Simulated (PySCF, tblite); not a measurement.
# SiH₃ radical: changes of charge

Aim: compute the changes of charge of SiH₃ radical (`[SiH3]`).

Computed with tblite 0.8.0 and PySCF 2.14.0 and routines of our own; the level stands in each step. Atoms count from 0.

**Measured values to compare with.**

The silyl radical is a pyramid of $C_{3v}$ symmetry with three Si–H bonds and an unpaired electron in a silicon orbital of mixed 3s and 3p character; the values below are compiled ones from reference works. The 3p part of that orbital appears in ESR of the radical isolated in krypton, where the $^{29}\mathrm{Si}$ anisotropic coupling constant $B$ has a magnitude of $24$ G [5]. The isotropic $^{1}\mathrm{H}$ coupling of the matrix-trapped radical is $8.1$ G [6]. In krypton the radical rotates, and the observed $g_\perp = 2.005$ and $g_\parallel = 2.007$ [5] are motional averages, not the principal values of a fixed molecule.

The pyramid inverts through a planar form, and its umbrella mode $\nu_2$ ($A_1$) lies at $727.9\ \mathrm{cm^{-1}}$ in the gas [4]. This is an anharmonic interval in a double-well potential, so a harmonic frequency computed at the pyramidal minimum should lie above it.

For the energy of the bonds, the enthalpy of formation of the gas at $298$ K is given as $205.4 \pm 13$ kJ/mol [1] and as $200.4 \pm 2.5$ kJ/mol [2], which agree within their uncertainties. The $\mathrm{H_2Si{-}H}$ dissociation energy is listed as $268$ kJ/mol [3], which is low against the usual value of about $290$ kJ/mol and is doubtful as a benchmark. Adding an electron to the half-filled orbital releases $1.406$ eV, the electron affinity [3].

Sources

[1] a printed reference work, on heats of formation of free radicals
[2] a printed reference work, on enthalpies of formation of free radicals
[3] a printed reference work, on structure and properties of AH3 type molecules
[4] a printed reference work, on vibrational frequencies of pyramidal XH3 molecules
[5] a printed reference work, on ESR of matrix-isolated Group IV hydride radicals
[6] a printed reference work, on EPR hyperfine couplings of small inorganic radicals

The values used for the comparison:

NIST CCCBDB values in ase.data.cccbdb_ip reports, for the gas of H3Si: ionisation energy 8.14 eV (adiabatic).

The runs below are set against these values where they give the same quantity.

## (1) The starting structure

4 atoms, charge 0, multiplicity 2; geometry from: start built from the parent or by distance geometry.

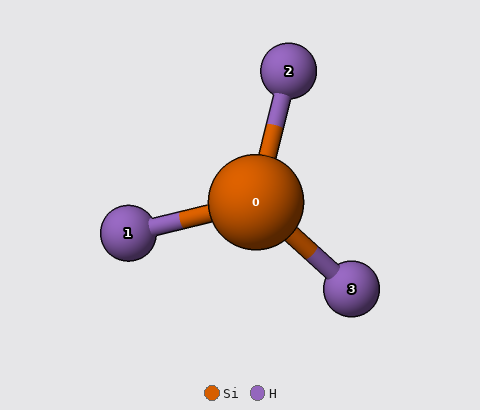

The starting geometry (silicon orange, hydrogen purple).

## (2) Relaxing the molecule with GFN2-xTB

Job settings and geometry (Å):

```
{"job": {"kind": "relax", "xc": "GFN2-xTB", "basis": "xTB"}, "charge": 0, "multiplicity": 2}
Si    -0.003700    -0.004400     0.358400
H     -0.547100     1.286600    -0.146500
H      1.380700    -0.153300    -0.113300
H     -0.809400    -1.119300    -0.144300
```

On the command line:

```
OMP_NUM_THREADS=1 python redox_run.py task.json out
```

The driver reads the jobs from task.json and runs them one after another.

Standard output:

```text
step      E/eV     max force
  0     -86.75210    0.904
  1     -86.76794    0.693
  2     -86.78807    0.403
  3     -86.79257    0.335
  4     -86.80725    0.281
  5     -86.81072    0.210
  6     -86.81207    0.062
  7     -86.81216    0.014
  8     -86.81218    0.004
```

Step by step:

| step | energy from step 0 (eV) | largest force (eV/Å) |
| --- | --- | --- |
| 0 | 0.0000 | 0.9039 |
| 1 | -0.0158 | 0.6935 |
| 2 | -0.0360 | 0.4026 |
| 3 | -0.0405 | 0.3350 |
| 4 | -0.0551 | 0.2810 |
| 5 | -0.0586 | 0.2100 |
| 6 | -0.0600 | 0.0616 |
| 7 | -0.0601 | 0.0136 |
| 8 | -0.0601 | 0.0041 |

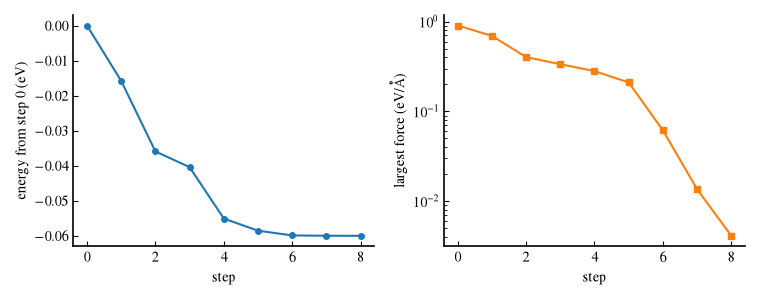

Energy and largest force along the relaxation.

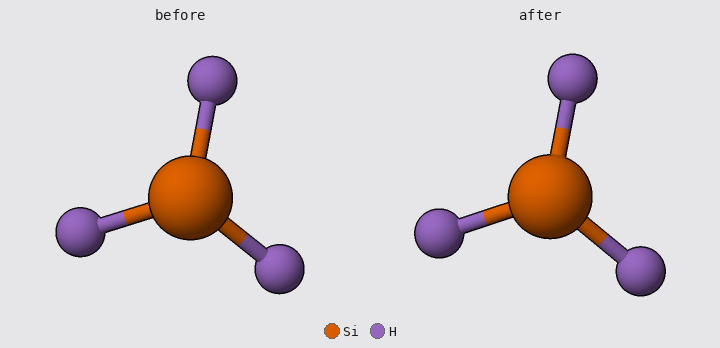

Before and after, at one scale.

Distances of close pairs at the start and the end, largest changes first:

| bond | before (Å) | after (Å) | change (Å) |
| --- | --- | --- | --- |
| Si0–H1 | 1.489 | 1.449 | -0.040 |
| Si0–H2 | 1.470 | 1.449 | -0.021 |
| Si0–H3 | 1.465 | 1.449 | -0.015 |

The end geometry stands in the next job.

## (3) Harmonic vibrations with GFN2-xTB

Job settings and geometry (Å):

```
{"job": {"kind": "ir", "xc": "GFN2-xTB", "basis": "xTB"}, "charge": 0, "multiplicity": 2}
Si     0.001012     0.002982     0.226507
H     -0.559510     1.298392    -0.101173
H      1.410797    -0.155367    -0.068814
H     -0.831831    -1.136462    -0.102228
```

Standard output:

```text
mode    cm-1     km/mol
  1     490.9     32.05
  2     764.5    212.14
  3     765.7    212.06
  4    2359.5      3.99
  5    2389.3    491.91
  6    2390.2    491.94
ZPE 54.790  H(298)-E 65.780  G(298)-E 0.462 kJ/mol  S 219.08 J/(mol K)
```

The strongest bands and the atoms that carry them (share of the mass-weighted mode):

| cm⁻¹ | km/mol | atoms |
| --- | --- | --- |
| 491 | 32.0 | H1 30 %, H3 30 %, H2 30 % |
| 764 | 212.1 | H1 57 %, H3 32 % |
| 766 | 212.1 | H2 57 %, H3 32 % |
| 2360 | 4.0 | H3 35 %, H1 32 %, H2 32 % |
| 2389 | 491.9 | H3 57 %, H2 35 % |
| 2390 | 491.9 | H1 60 %, H2 30 % |

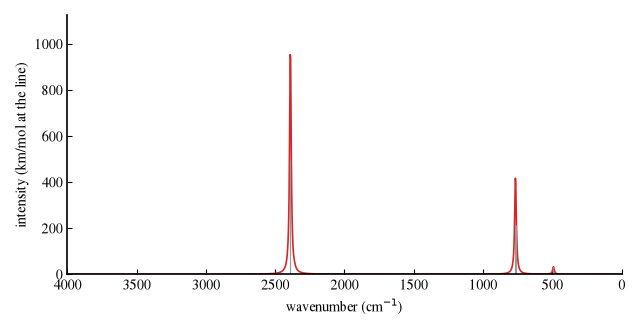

The infrared spectrum from these modes, unscaled. Lines are broadened to a width of 14 cm⁻¹ (Lorentzian).

## (4) Relaxing the molecule at PBE0-D3(BJ)/ma-def2-SVP

Job settings and geometry (Å):

```
{"job": {"xc": "PBE0", "basis": "ma-def2-SVP", "d3": "d3bj", "grid": 1, "kind": "geom"}, "charge": 0, "multiplicity": 2}
Si     0.001012     0.002982     0.226507
H     -0.559510     1.298392    -0.101173
H      1.410797    -0.155367    -0.068814
H     -0.831831    -1.136462    -0.102228
```

Standard output:

```text
step   0  E = -291.00572170  max force = 0.018486
step   1  E = -291.00862884  max force = 0.002365
step   2  E = -291.00868706  max force = 0.000355
step   3  E = -291.00869136  max force = 0.000064
optimisation converged
```

It took 1.6 s on 1 thread of Arm Neoverse V1, shared host.

The steps of the relaxation:

| step | energy from step 0 (eV) | largest force component (eV/Å) |
| --- | --- | --- |
| 0 | 0.0000 | 0.9506 |
| 1 | -0.0791 | 0.1216 |
| 2 | -0.0807 | 0.0183 |
| 3 | -0.0808 | 0.0033 |

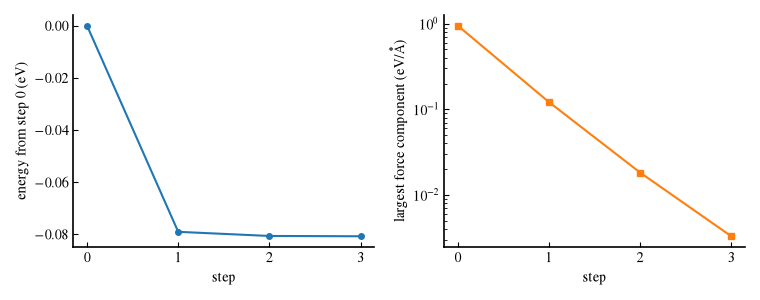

Energy and largest force along the relaxation.

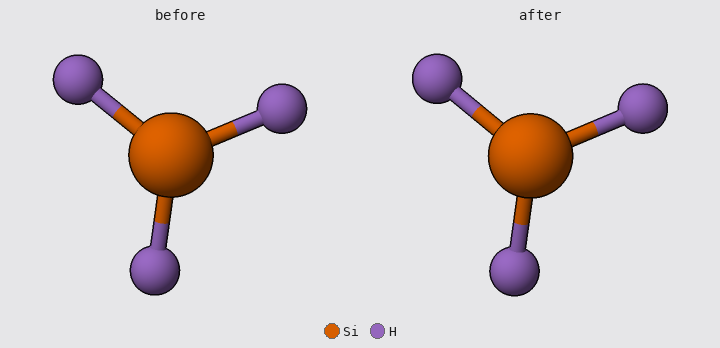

Before and after, at one scale.

Distances of close pairs at the start and the end, largest changes first:

| bond | before (Å) | after (Å) | change (Å) |
| --- | --- | --- | --- |
| Si0–H1 | 1.449 | 1.494 | +0.045 |
| Si0–H2 | 1.449 | 1.494 | +0.045 |
| Si0–H3 | 1.449 | 1.494 | +0.045 |

The end geometry stands in the next job.

| at the end point | value |
| --- | --- |
| point group (found at 0.08 Å tolerance) | C3v |
| rotational constants (GHz, main isotopes) | 139.8, 139.8, 82.266 |
| dipole moment (D) | 0.04 |
| ⟨S²⟩ | 0.752 |

## (5) Harmonic vibrations (SiH3 radical): PBE0-D3(BJ)/ma-def2-SVP

Job settings and geometry (Å):

```
{"job": {"xc": "PBE0", "basis": "ma-def2-SVP", "d3": "d3bj", "grid": 2, "kind": "hessian"}, "charge": 0, "multiplicity": 2}
Si     0.000015     0.003500     0.323156
H     -0.561427     1.308956    -0.136943
H      1.423210    -0.158836    -0.100312
H     -0.840691    -1.144046    -0.132426
```

Standard output:

```text
coarse grid: 3488 points
cycle   1  E = -290.9688795159  dE = -2.215e-01  |g| = 6.698e-02  |ddm| = 1.151e+00
cycle   2  E = -290.9724653725  dE = -3.586e-03  |g| = 2.574e-02  |ddm| = 1.363e-01
cycle   3  E = -290.9730350532  dE = -5.697e-04  |g| = 7.052e-03  |ddm| = 5.255e-02
cycle   4  E = -290.9730910409  dE = -5.599e-05  |g| = 1.044e-03  |ddm| = 1.513e-02
cycle   5  E = -290.9730931886  dE = -2.148e-06  |g| = 3.378e-04  |ddm| = 3.239e-03
final grid: 28048 points
cycle   6  E = -291.0086834847  dE = -1.534e-06  |g| = 1.620e-04  |ddm| = 4.482e-03
cycle   7  E = -291.0086835227  dE = -3.800e-08  |g| = 5.683e-05  |ddm| = 6.585e-04
cycle   8  E = -291.0086835265  dE = -3.719e-09  |g| = 1.871e-05  |ddm| = 1.332e-04
cycle   9  E = -291.0086835270  dE = -5.808e-10  |g| = 4.065e-06  |ddm| = 7.538e-05
cycle  10  E = -291.0086835271  dE = -3.189e-11  |g| = 1.312e-06  |ddm| = 1.468e-05
converged SCF energy = -291.0086835271

mode    cm-1
  1     733.1
  2     923.1
  3     923.2
  4    2208.5
  5    2247.2
  6    2247.3
ZPE 55.521  H(298)-E 65.961  G(298)-E 1.183 kJ/mol  S 217.27 J/(mol K)
```

It took 5.6 s on 1 thread of Arm Neoverse V1, shared host.

Zero-point energy 55.52 kJ/mol (xTB gave 54.79).

## (6) Single point (SiH3 radical): wB97X-D3(BJ)/ma-def2-TZVP

Geometry: PBE0-D3(BJ)/ma-def2-SVP.

Job settings and geometry (Å):

```
{"job": {"kind": "sp", "xc": "wB97X", "basis": "ma-def2-TZVP", "d3": "d3bj", "grid": 2}, "charge": 0, "multiplicity": 2}
Si     0.000015     0.003500     0.323156
H     -0.561427     1.308956    -0.136943
H      1.423210    -0.158836    -0.100312
H     -0.840691    -1.144046    -0.132426
```

Standard output:

```text
coarse grid: 3488 points
cycle   1  E = -291.2504687652  dE = -3.024e-01  |g| = 1.008e-01  |ddm| = 9.327e-01
cycle   2  E = -291.2587265613  dE = -8.258e-03  |g| = 4.136e-02  |ddm| = 1.332e-01
cycle   3  E = -291.2596162856  dE = -8.897e-04  |g| = 1.226e-02  |ddm| = 4.064e-02
cycle   4  E = -291.2598392844  dE = -2.230e-04  |g| = 2.964e-03  |ddm| = 2.389e-02
cycle   5  E = -291.2598595417  dE = -2.026e-05  |g| = 9.216e-04  |ddm| = 7.015e-03
cycle   6  E = -291.2598619574  dE = -2.416e-06  |g| = 2.037e-04  |ddm| = 2.858e-03
final grid: 28048 points
cycle   7  E = -291.2601458708  dE = -3.059e-06  |g| = 4.994e-04  |ddm| = 2.710e-03
cycle   8  E = -291.2601459750  dE = -1.043e-07  |g| = 1.358e-04  |ddm| = 6.183e-04
cycle   9  E = -291.2601459918  dE = -1.680e-08  |g| = 5.131e-05  |ddm| = 2.300e-04
cycle  10  E = -291.2601459985  dE = -6.720e-09  |g| = 1.693e-05  |ddm| = 2.012e-04
converged SCF energy = -291.2601459985
```

Wall time 0.72 s (1 thread of Arm Neoverse V1, shared host).

## (7) Single point (SiH3+): wB97X-D3(BJ)/ma-def2-TZVP

Geometry: PBE0-D3(BJ)/ma-def2-SVP, that of another charge or spin state.

Job settings and geometry (Å):

```
{"job": {"kind": "sp", "xc": "wB97X", "basis": "ma-def2-TZVP", "d3": "d3bj", "grid": 2}, "charge": 1, "multiplicity": 1}
Si     0.000015     0.003500     0.323156
H     -0.561427     1.308956    -0.136943
H      1.423210    -0.158836    -0.100312
H     -0.840691    -1.144046    -0.132426
```

Standard output:

```text
coarse grid: 3488 points
cycle   1  E = -290.8976217561  dE =  5.046e-02  |g| = 2.996e-01  |ddm| = 1.301e+00
cycle   2  E = -290.9333830340  dE = -3.576e-02  |g| = 1.260e-01  |ddm| = 4.638e-01
cycle   3  E = -290.9353831808  dE = -2.000e-03  |g| = 1.895e-02  |ddm| = 1.044e-01
cycle   4  E = -290.9354725682  dE = -8.939e-05  |g| = 3.211e-03  |ddm| = 2.715e-02
cycle   5  E = -290.9354786443  dE = -6.076e-06  |g| = 3.751e-04  |ddm| = 6.812e-03
final grid: 28048 points
cycle   6  E = -290.9359439565  dE = -3.123e-06  |g| = 6.667e-04  |ddm| = 3.810e-03
cycle   7  E = -290.9359440211  dE = -6.465e-08  |g| = 1.589e-04  |ddm| = 5.247e-04
cycle   8  E = -290.9359440261  dE = -4.930e-09  |g| = 4.256e-05  |ddm| = 1.388e-04
converged SCF energy = -290.9359440261
```

Wall time 0.34 s (1 thread of Arm Neoverse V1, shared host).

## (8) Geometry optimisation with GFN2-xTB

This step treats SiH₃+, `[SiH3+]`.

Job settings and geometry (Å):

```
{"job": {"kind": "relax", "xc": "GFN2-xTB", "basis": "xTB"}, "charge": 1, "multiplicity": 1}
Si     0.016300    -0.002600     0.317900
H     -0.572200     1.317600    -0.160000
H      1.440700    -0.166400    -0.097100
H     -0.843200    -1.129400    -0.153000
```

Standard output:

```text
step      E/eV     max force
  0     -75.28662    2.817
  1     -75.42766    2.324
  2     -75.75525    1.439
  3     -75.83486    0.913
  4     -75.86993    0.244
  5     -75.87485    0.209
  6     -75.87798    0.065
  7     -75.87817    0.024
  8     -75.87820    0.019
  9     -75.87822    0.019
 10     -75.87828    0.025
 11     -75.87833    0.027
 12     -75.87836    0.014
 13     -75.87836    0.003
```

Along the way:

| step | energy from step 0 (eV) | largest force (eV/Å) |
| --- | --- | --- |
| 0 | 0.0000 | 2.8167 |
| 1 | -0.1410 | 2.3237 |
| 2 | -0.4686 | 1.4391 |
| 3 | -0.5482 | 0.9130 |
| 4 | -0.5833 | 0.2445 |
| 5 | -0.5882 | 0.2094 |
| 6 | -0.5914 | 0.0655 |
| 7 | -0.5915 | 0.0243 |
| 8 | -0.5916 | 0.0187 |
| 9 | -0.5916 | 0.0193 |
| 10 | -0.5917 | 0.0254 |
| 11 | -0.5917 | 0.0272 |
| 12 | -0.5917 | 0.0145 |
| 13 | -0.5917 | 0.0033 |

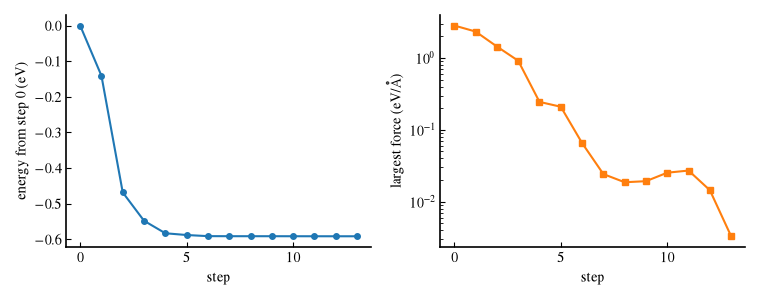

Energy and largest force along the relaxation.

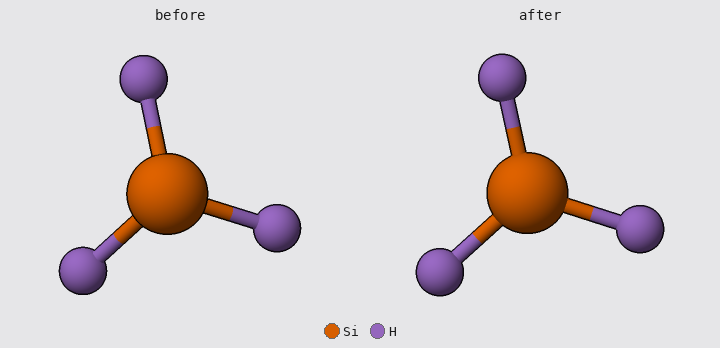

Before and after, at one scale.

Close pairs (by a distance rule), those that changed most:

| bond | before (Å) | after (Å) | change (Å) |
| --- | --- | --- | --- |
| Si0–H1 | 1.522 | 1.465 | -0.058 |
| Si0–H3 | 1.493 | 1.465 | -0.028 |
| Si0–H2 | 1.493 | 1.465 | -0.028 |

The end geometry stands in the next job.

## (9) Vibrational analysis with GFN2-xTB

Job settings and geometry (Å):

```
{"job": {"kind": "ir", "xc": "GFN2-xTB", "basis": "xTB"}, "charge": 1, "multiplicity": 1}
Si     0.010265     0.004823    -0.023141
H     -0.570477     1.349459    -0.042161
H      1.464948    -0.164010     0.015736
H     -0.863160    -1.171153    -0.042667
```

Standard output:

```text
mode    cm-1     km/mol
  1     671.0    142.74
  2     671.4    142.60
  3     740.6     21.27
  4    2311.1      0.73
  5    2316.6     74.63
  6    2317.6     74.04
ZPE 54.002  H(298)-E 64.830  G(298)-E 3.163 kJ/mol  S 206.83 J/(mol K)
```

Which atoms move in the most intense modes:

| cm⁻¹ | km/mol | atoms |
| --- | --- | --- |
| 671 | 142.7 | H1 55 %, H3 38 % |
| 671 | 142.6 | H2 62 %, H3 25 % |
| 741 | 21.3 | H1 30 %, H3 30 %, H2 30 % |
| 2311 | 0.7 | H3 40 %, H2 35 %, H1 25 % |
| 2317 | 74.6 | H2 48 %, H3 47 % |
| 2318 | 74.0 | H1 72 %, H2 14 % |

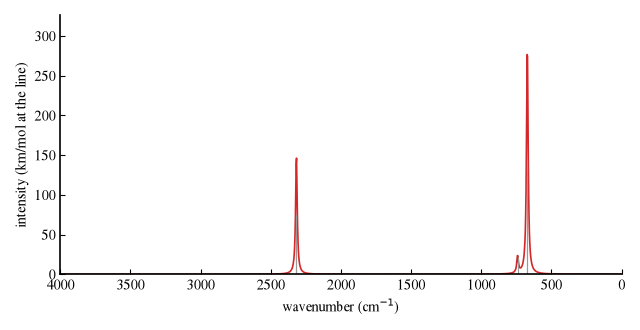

The infrared spectrum from these modes, unscaled. Lines are broadened to a width of 14 cm⁻¹ (Lorentzian).

## (10) Geometry optimisation at PBE0-D3(BJ)/ma-def2-SVP

This step treats SiH3+, `[SiH3+]`.

Job settings and geometry (Å):

```
{"job": {"xc": "PBE0", "basis": "ma-def2-SVP", "d3": "d3bj", "grid": 1, "kind": "geom"}, "charge": 1, "multiplicity": 1}
Si     0.010265     0.004823    -0.023141
H     -0.570477     1.349459    -0.042161
H      1.464948    -0.164010     0.015736
H     -0.863160    -1.171153    -0.042667
```

Standard output:

```text
step   0  E = -290.70661032  max force = 0.005409
step   1  E = -290.70682683  max force = 0.000032
step   2  E = -290.70682696  max force = 0.000017
optimisation converged
```

Run time: 0.67 s. Hardware: 1 thread of Arm Neoverse V1, shared host.

Step by step:

| step | energy from step 0 (eV) | largest force component (eV/Å) |
| --- | --- | --- |
| 0 | 0.0000 | 0.2781 |
| 1 | -0.0059 | 0.0016 |
| 2 | -0.0059 | 0.0009 |

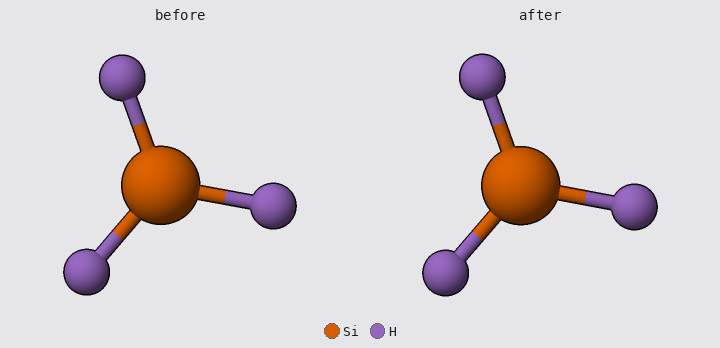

Before and after, at one scale.

Close pairs (by a distance rule), those that changed most:

| bond | before (Å) | after (Å) | change (Å) |
| --- | --- | --- | --- |
| Si0–H1 | 1.465 | 1.479 | +0.014 |
| Si0–H2 | 1.465 | 1.479 | +0.014 |
| Si0–H3 | 1.465 | 1.479 | +0.014 |

The final coordinates are the input of the step that follows.

| at the end point | value |
| --- | --- |
| point group (found at 0.08 Å tolerance) | D3h |
| rotational constants (GHz, main isotopes) | 152.8, 152.8, 76.409 |

## (11) Harmonic vibrations (SiH₃+, [SiH3+]): PBE0-D3(BJ)/ma-def2-SVP

Job settings and geometry (Å):

```
{"job": {"xc": "PBE0", "basis": "ma-def2-SVP", "d3": "d3bj", "grid": 2, "kind": "hessian"}, "charge": 1, "multiplicity": 1}
Si     0.010286     0.004801    -0.023092
H     -0.571150     1.364616    -0.040774
H      1.478318    -0.171107     0.016445
H     -0.876061    -1.179069    -0.044913
```

Standard output:

```text
coarse grid: 3488 points
cycle   1  E = -290.6486317448  dE =  1.099e-01  |g| = 2.241e-01  |ddm| = 1.607e+00
cycle   2  E = -290.6667867392  dE = -1.815e-02  |g| = 1.094e-01  |ddm| = 6.262e-01
cycle   3  E = -290.6710053321  dE = -4.219e-03  |g| = 3.858e-03  |ddm| = 2.089e-01
cycle   4  E = -290.6710094093  dE = -4.077e-06  |g| = 2.025e-04  |ddm| = 5.959e-03
final grid: 28048 points
cycle   5  E = -290.7068195221  dE = -1.127e-06  |g| = 2.690e-04  |ddm| = 5.297e-03
cycle   6  E = -290.7068195433  dE = -2.119e-08  |g| = 1.162e-04  |ddm| = 5.493e-04
cycle   7  E = -290.7068195476  dE = -4.248e-09  |g| = 6.458e-06  |ddm| = 2.252e-04
cycle   8  E = -290.7068195476  dE = -2.933e-11  |g| = 8.132e-07  |ddm| = 1.744e-05
converged SCF energy = -290.7068195476

mode    cm-1
  1     835.1
  2     923.9
  3     924.0
  4    2280.1
  5    2360.6
  6    2360.7
ZPE 57.926  H(298)-E 68.283  G(298)-E 7.183 kJ/mol  S 204.93 J/(mol K)
```

Run time: 2.8 s. Hardware: 1 thread of Arm Neoverse V1, shared host.

Zero-point energy 57.93 kJ/mol (xTB gave 54.00).

## (12) Single point (SiH₃ radical): wB97X-D3(BJ)/ma-def2-TZVP

Geometry: PBE0-D3(BJ)/ma-def2-SVP, that of another charge or spin state.

Job settings and geometry (Å):

```
{"job": {"kind": "sp", "xc": "wB97X", "basis": "ma-def2-TZVP", "d3": "d3bj", "grid": 2}, "charge": 0, "multiplicity": 2}
Si     0.010286     0.004801    -0.023092
H     -0.571150     1.364616    -0.040774
H      1.478318    -0.171107     0.016445
H     -0.876061    -1.179069    -0.044913
```

Standard output:

```text
coarse grid: 3488 points
cycle   1  E = -291.2426253299  dE = -2.804e-01  |g| = 9.454e-02  |ddm| = 9.470e-01
cycle   2  E = -291.2498862833  dE = -7.261e-03  |g| = 3.827e-02  |ddm| = 1.030e-01
cycle   3  E = -291.2505359638  dE = -6.497e-04  |g| = 1.063e-02  |ddm| = 3.605e-02
cycle   4  E = -291.2506725624  dE = -1.366e-04  |g| = 2.515e-03  |ddm| = 1.892e-02
cycle   5  E = -291.2506857931  dE = -1.323e-05  |g| = 9.624e-04  |ddm| = 6.252e-03
cycle   6  E = -291.2506878941  dE = -2.101e-06  |g| = 1.895e-04  |ddm| = 2.959e-03
final grid: 28048 points
cycle   7  E = -291.2508535011  dE = -3.048e-06  |g| = 4.947e-04  |ddm| = 2.509e-03
cycle   8  E = -291.2508535771  dE = -7.595e-08  |g| = 1.320e-04  |ddm| = 4.375e-04
cycle   9  E = -291.2508535876  dE = -1.054e-08  |g| = 4.803e-05  |ddm| = 1.330e-04
cycle  10  E = -291.2508535916  dE = -3.945e-09  |g| = 1.695e-05  |ddm| = 1.055e-04
converged SCF energy = -291.2508535916
```

Wall time 0.68 s (1 thread of Arm Neoverse V1, shared host).

[end of part 1 of 4]
